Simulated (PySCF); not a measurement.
# USVWN5/STO-3G run of NO2 (nitrogen dioxide)

What is the energy change on altering one bond length of NO2 (nitrogen dioxide) at USVWN5/STO-3G? Input form: a Python script.

The calculation is run with PySCF 2.14.0.

19 further runs of the same task are left out: 11 that didn't finish, 8 set aside as unsound or not needed.

**Experimental background.**

Nitrogen dioxide is a bent molecule. In the gas phase, a compiled structure gives an N–O bond length of 1.188 ± 0.005 Å and an O–N–O angle of 134.10 ± 0.25° [4].

Its compiled enthalpy of formation from the elements, for the ideal gas at 0 K, is 8.59 ± 0.2 kcal/mol [1]. At 298 K, reference works give 34.23 ± 0.5 kJ/mol [2] and 7.93 kcal/mol [3]. The second of these is about 33 kJ/mol, so the two differ by roughly 1 kJ/mol, more than the uncertainty attached to the first. The molar heat capacity of the gas at constant volume is listed as 6.9 cal/(mol K) at room temperature [8].

The first adiabatic ionisation energy is 9.586 ± 0.002 eV [6] and the electron affinity 2.273 eV [7], both compiled values. The gas-phase proton affinity is tabulated as 591.0 kJ/mol [5]. For the oxygen 1s level, a compilation of gas-phase photoelectron data gives a binding energy of 541.3 eV [11].

The permanent electric dipole moment is listed as 0.316 × 10⁻¹⁸ esu cm, and the mean polarisability volume as 30.2 × 10⁻²⁵ cm³ [9].

In the near infrared, the ν₁+3ν₃ combination band of the main isotopologue, ¹⁶O¹⁴N¹⁶O, is centred at 5984.7 cm⁻¹, a value quoted from earlier work [10]. The same band of ¹⁸O¹⁴N¹⁸O was first observed at 5854 cm⁻¹, with a Fourier-transform spectrometer coupled to an optical cavity that lengthens the absorption path [10]. That measurement was made at room temperature on a gas mixture at a total pressure of 8.2 mbar, prepared by oxygen exchange between NO₂ and H₂¹⁸O [10]. Replacing both oxygen atoms thus lowers the band centre by about 131 cm⁻¹. Because of anharmonicity, both centres lie below the corresponding sums of harmonic wavenumbers.

Sources

[1] a printed reference work, on enthalpies of formation of small gas molecules
[2] a printed reference work, on thermodynamic properties of minerals and nitrogen compounds
[3] a printed reference work, on thermochemical properties of nickel, niobium and nitrogen compounds
[4] a printed reference work, on bond lengths and angles of inorganic molecules
[5] a printed reference work, on gas-phase proton affinities and ionisation energies
[6] a printed reference work, on ionisation energies of gas-phase atoms and small molecules
[7] a printed reference work, on electron affinities and ionization of atoms and molecules
[8] a printed reference work, on kinetic theory and specific heats of gases
[9] a printed reference work, on physical properties of adsorbate gases and vapors
[10] "Experimental observation of the ν1+3ν3 combination bands of 16O14N18O and 18O14N18O in the near infrared spectral region" (2024, doi:10.1016/j.heliyon.2024.e24853)
[11] a printed reference work, on core-level binding energies from photoelectron spectroscopy

The runs below aren't set against these values.

## (1) The system as given

NO2: 3 atoms, total charge 0, spin state doublet. SMILES: `[O]N=O`. The coordinates come from a GFN2-xTB relaxation.

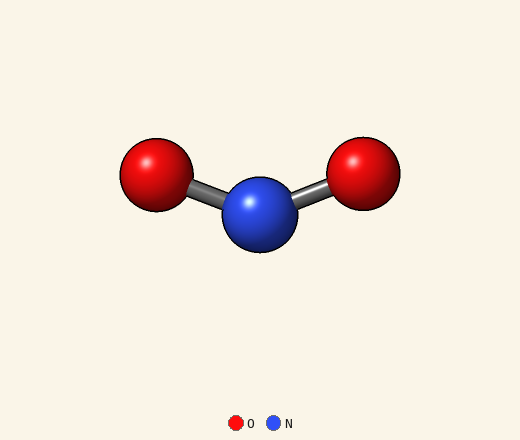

Viewed from a chosen angle; oxygen red, nitrogen blue.

## (2) A single-point energy at USVWN5/STO-3G

Input file start.xyz:

```xyz
3

O      0.201690    -1.092400    -0.004860
N     -0.247880    -0.008390    -0.136210
O      0.046180     1.100790     0.141070
```

Input file calc.py:

```python
from pyscf import gto, dft

mol = gto.M(
    atom='start.xyz',
    basis='sto-3g',
    spin=1,
    max_memory=1860,
    verbose=3,
)

mf = dft.UKS(mol)
mf.xc = 'svwn'
mf.conv_tol = 1e-10
mf.grids.level = 5
mf.kernel()
if not mf.converged:
    mf = mf.newton().run(mf.mo_coeff, mf.mo_occ)

e_tot = mf.e_tot
print('Final energy', e_tot)
```

Command:

```console
$ OMP_NUM_THREADS=1 python calc.py
```

Log:

```text
converged SCF energy = -200.744473241154  <S^2> = 0.75021086  2S+1 = 2.0002109
Final energy -200.74447324115448
```

Run time: 1.9 s. Hardware: 1 thread of Arm Neoverse V1, shared host; peak memory 0.13 GiB.

## (3) The distorted shape

Input file run.py:

```python
from pyscf import gto, dft

system = gto.M(
    atom='''
O        0.741172      -2.393208       0.152760
N       -0.247880      -0.008390      -0.136210
O        0.046180       1.100790       0.141070
''',
    verbose=3,
    charge=0,
    max_memory=1860,
    basis='sto-3g',
    spin=1,
)

mf = dft.UKS(system)
mf.xc = 'svwn'
mf.grids.level = 5
mf.conv_tol = 1e-10
mf.kernel()
if not mf.converged:
    mf = mf.newton().run(mf.mo_coeff, mf.mo_occ)

e_tot = mf.e_tot
print('E = %.10f Eh' % e_tot)
```

Command:

```console
$ OMP_NUM_THREADS=1 python run.py
```

Log:

```text
WARN: HOMO -0.0762870121509051 >= LUMO -0.0758731118899727

WARN: HOMO -0.0769699594460248 >= LUMO -0.0765058879709979

WARN: HOMO -0.158841446991838 >= LUMO -0.16863546408182

WARN: HOMO -0.112218356889109 >= LUMO -0.121555241677602

SCF not converged.
SCF energy = -195.944510749365 after 50 cycles  <S^2> = 0.75075904  2S+1 = 2.0007589

WARN: HOMO 0.81647372800394 >= LUMO 0.816505135198476

converged SCF energy = -200.617314593152  <S^2> = 1.6241004  2S+1 = 2.7379557
E = -200.6173145932 Eh
```

It took 20 s on 1 thread of Arm Neoverse V1, shared host; peak memory 0.16 GiB.

## (4) Summary of results

Level: USVWN5/STO-3G.

| quantity | value |
| --- | --- |
| first shape: total energy | -200.74447 Eh |
| first shape: dipole moment | 0.16 D |
| first shape: HOMO energy (highest over α and β) | -1.79 eV |
| first shape: LUMO energy (lowest over α and β) | -0.57 eV |
| first shape: ⟨S²⟩ | 0.750 |
| distorted shape: total energy | -200.61731 Eh |
| distorted shape: dipole moment | 0.45 D |
| distorted shape: HOMO energy (highest over α and β) | -1.28 eV |
| distorted shape: LUMO energy (lowest over α and β) | -1.09 eV |
| distorted shape: ⟨S²⟩ | 1.624 |
| energy change with the O1–N2 bond stretched from 1.181 to 2.598 Å | 3.460 eV |

What this shows: With the O1–N2 bond stretched from 1.181 to 2.598 Å the energy rises by 3.46 eV (80 kcal/mol). The first shape isn't relaxed at this level, so the change isn't measured from a minimum. The minimal basis adds a large error of its own. Mulliken charges (first shape) run from -0.05 on O1 to +0.10 on N2; they depend strongly on the basis. ⟨S²⟩ (distorted shape) is 1.62 where a pure doublet has 0.75: the reference is spin-contaminated.
